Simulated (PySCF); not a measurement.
**CH4S (methanethiol): levels of theory compared**

We compute a comparison of 4 runs (HF/STO-3G, HF/3-21G, B3LYP/6-31G*, SCS-MP2/cc-pVTZ) of CH4S (methanethiol). The job is set up through a Python script.

The calculation is run with PySCF 2.14.0.

1 further run of the same task is left out (set aside as unsound or not needed).

**What is known from experiment.**

The best-established values are the rotational constants of the main isotopologue, CH₃³²SH, from a global fit to the torsional states vₜ = 0, 1 and 2: A = 3.4279249 ± 0.0000017, B = 0.4320294 ± 0.0000032 and C = 0.4132203 ± 0.0000021 cm⁻¹ [1]. The work includes millimetre and submillimetre spectra of the gas, taken at room temperature and 20–40 µbar [1]. The constants belong to the rho-axis system, so calculated principal-axis values of A and B must be transformed before comparison; C is unaffected by that rotation.

The same fit gives the threefold term of the methyl torsional barrier as V₃ = 441.69136 ± 0.00024 cm⁻¹, and an earlier fit printed beside it is lower by about 0.25 cm⁻¹ [1]. A compiled value is 443.029 ± 0.07 cm⁻¹ [2]. These differences exceed the fitting errors, perhaps because V₃ depends on the other terms in the torsional model.

Reference works give a first ionisation potential of 9.440 ± 0.005 eV [3], a proton affinity of 773.4 kJ/mol [6] and a total dipole moment of 1.52 D [7]. The standard enthalpy of formation of the gas is listed as −22.34 [4] and −22.3 kJ/mol [5], which agree within rounding. Relative to a static calculation, zero-point motion lowers the proton affinity by roughly 20 kJ/mol and normally leaves B and C slightly below their equilibrium values.

The compiled bond lengths are old microwave results: C–S 1.8170 ± 0.0002 Å and S–H 1.3298 ± 0.004 Å [9]. The narrow C–S uncertainty does not cover the difference between effective and equilibrium structures. The C–H length of 1.1045 ± 0.002 Å [9] is doubtful, being longer than is usual for a methyl C–H bond. Also doubtful for the free molecule is the methyl proton shift of 2.00 ppm [8], since such shifts are commonly tabulated for solutions.

Sources

[1] "Rotational spectroscopy of methyl mercaptan CH$_3$$^{32}$SH at millimeter and submillimeter wavelengths" (2019, arXiv:1908.07790)
[2] a printed reference work, on internal rotation barriers of small gas-phase molecules
[3] a printed reference work, on ionization potentials of molecular species
[4] a printed reference work, on thermodynamic data of sulfur compounds
[5] a printed reference work, on standard thermodynamic properties of carbon compounds
[6] a printed reference work, on gas-phase proton affinities of small molecules
[7] a printed reference work, on selected electric dipole moments of small molecules
[8] a printed reference work, on organic acidities, proton shifts and infrared bands
[9] a printed reference work, on bond lengths and angles of small carbon compounds

The runs below aren't set against these values.

**1. The structure to begin with**

The species is CH4S (6 atoms), meant as a singlet with charge 0. As SMILES, `CS`. The shape is that of a PBE0-D4/def2-TZVP optimisation.

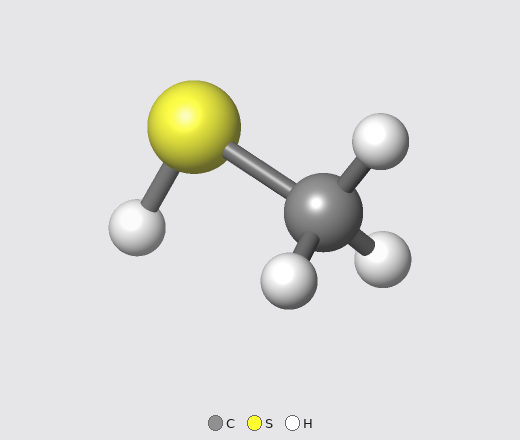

The structure, seen from a chosen angle (carbon grey, sulfur yellow, hydrogen white).

**2. The energy at HF/STO-3G (run 1)**

Input file input.py:

```python
# CS
from pyscf import gto

mol = gto.M(
    atom='''
C     -0.273500    -0.533867    -0.708855
S      1.067695     0.079274     2.369187
H     -2.236718     0.076269    -0.812601
H     -0.206812    -2.576358    -0.967389
H      0.829665     0.352472    -2.203742
H      0.819650     2.602247     2.323399
''',
    charge=0,
    max_memory=1860,
    basis='sto-3g',
    verbose=3,
    unit='bohr',
)

hf = mol.RHF()
hf.conv_tol = 1e-10
hf.kernel()
if not hf.converged:
    hf = hf.newton().run(hf.mo_coeff, hf.mo_occ)

e_final = hf.e_tot
print(f'total energy: {e_final:.8f} hartree')
```

Launch:

```sh
$ OMP_NUM_THREADS=1 python input.py
```

The program printed:

```text
converged SCF energy = -432.89547882849
total energy: -432.89547883 hartree
```

Run time: 0.76 s. Hardware: 1 thread of Arm Neoverse V1, shared host; peak memory 0.12 GiB.

**3. A single-point energy at HF/3-21G (run 2)**

Input file run.py:

```python
from pyscf import gto

molecule = gto.M(
    atom='''
C     -0.273500    -0.533867    -0.708855
S      1.067695     0.079274     2.369187
H     -2.236718     0.076269    -0.812601
H     -0.206812    -2.576358    -0.967389
H      0.829665     0.352472    -2.203742
H      0.819650     2.602247     2.323399
''',
    verbose=3,
    basis='3-21g',
    charge=0,
    max_memory=1860,
    unit='bohr',
)

hf = molecule.RHF()
hf.conv_tol = 1e-10
hf.kernel()
if not hf.converged:
    hf = hf.newton().run(hf.mo_coeff, hf.mo_occ)

e_tot = hf.e_tot
print('Final energy', e_tot)
```

Launch:

```sh
$ OMP_NUM_THREADS=1 python run.py
```

The program printed:

```text
converged SCF energy = -435.523259842111
Final energy -435.52325984211086
```

Wall time 0.76 s (1 thread of Arm Neoverse V1, shared host); peak memory 0.12 GiB.

**4. The energy at B3LYP/6-31G(d) (spherical functions) (run 3)**

Input file geometry.xyz:

```xyz
6
CH4S
C     -0.144730    -0.282510    -0.375110
S      0.565000     0.041950     1.253720
H     -1.183620     0.040360    -0.430010
H     -0.109440    -1.363350    -0.511920
H      0.439040     0.186520    -1.166170
H      0.433740     1.377050     1.229490
```

Input file input.py:

```python
# CS
from pyscf import gto, dft

system = gto.Mole()
system.atom = 'geometry.xyz'
system.verbose = 3
system.spin = 0
system.max_memory = 1860
system.basis = '6-31g*'
system.build()

mf = dft.RKS(system)
mf.xc = 'b3lyp'
mf.grids.level = 5
mf.conv_tol = 1e-10
mf.kernel()
if not mf.converged:
    mf = mf.newton().run(mf.mo_coeff, mf.mo_occ)

etot = mf.e_tot
print('Final energy', etot)
```

Launch:

```sh
$ OMP_NUM_THREADS=1 python input.py
```

The program printed:

```text
converged SCF energy = -438.694348107214
Final energy -438.69434810721407
```

Run time: 5.1 s. Hardware: 1 thread of Arm Neoverse V1, shared host; peak memory 0.25 GiB.

**5. A single-point energy at SCS-MP2/cc-pVTZ (run 4)**

Input file input.py:

```python
# CS
from pyscf import gto, mp

system = gto.M(
    atom='''
C     -0.273500    -0.533867    -0.708855
S      1.067695     0.079274     2.369187
H     -2.236718     0.076269    -0.812601
H     -0.206812    -2.576358    -0.967389
H      0.829665     0.352472    -2.203742
H      0.819650     2.602247     2.323399
''',
    max_memory=1860,
    basis='cc-pvtz',
    unit='bohr',
    verbose=3,
)

calc0 = system.RHF()
calc0.conv_tol = 1e-10
calc0.kernel()
if not calc0.converged:
    calc0 = calc0.newton().run(calc0.mo_coeff, calc0.mo_occ)

pt = mp.MP2(calc0, frozen=6).run()
etot = calc0.e_tot + 1.2 * pt.e_corr_os + pt.e_corr_ss / 3
print('Final energy', etot)
```

Launch:

```sh
$ OMP_NUM_THREADS=1 python input.py
```

The program printed:

```text
converged SCF energy = -437.75640295329
E(RMP2) = -438.119806738368  E_corr = -0.363403785078237
E(SCS-RMP2) = -438.125099115731  E_corr = -0.368696162440558
Final energy -438.12509911573056
```

It took 4.2 s on 1 thread of Arm Neoverse V1, shared host; peak memory 0.36 GiB.

**6. All runs side by side**

| run | level | integration grid | frozen core orbitals | energy (Eh) | dipole moment (D) of the reference | HOMO energy (eV) | LUMO energy (eV) | wall time |
| --- | --- | --- | --- | --- | --- | --- | --- | --- |
| 1 | HF/STO-3G | – | – | -432.895479 | 0.98 | -7.05 | 12.59 | 0.76 s |
| 2 | HF/3-21G | – | – | -435.523260 | 1.99 | -9.86 | 5.27 | 0.76 s |
| 3 | B3LYP/6-31G* (spherical functions) | 5 | – | -438.694348 | 1.72 | -6.41 | 0.86 | 5.1 s |
| 4 | SCS-MP2/cc-pVTZ | – | 6 | -438.125099 | 1.65 | -9.68 | 3.39 | 4.2 s |

**7. Results**

| quantity | value |
| --- | --- |
| run 4: total energy | -438.12510 Eh |
| run 4: dipole moment (Hartree–Fock density) | 1.65 D |
| run 4: HOMO energy (Hartree–Fock orbitals) | -9.68 eV |
| run 4: LUMO energy (Hartree–Fock orbitals) | 3.39 eV |
| run 4: HOMO–LUMO gap (Hartree–Fock orbitals) | 13.08 eV |
| run 4: correlation energy (6 core orbitals frozen) | -368.7 mEh |

In words: Over runs 1, 2, 3 the dipole moment (its size) runs from 0.98 D (HF/STO-3G) to 1.99 D (HF/3-21G). Over runs 1, 2, 3 the HOMO–LUMO gap runs from 7.27 eV (B3LYP/6-31G*) to 19.64 eV (HF/STO-3G). The two ends differ in method and basis. In run 1 the basis is minimal, so the values are rough. All runs together took 11 s, the longest 5.1 s.
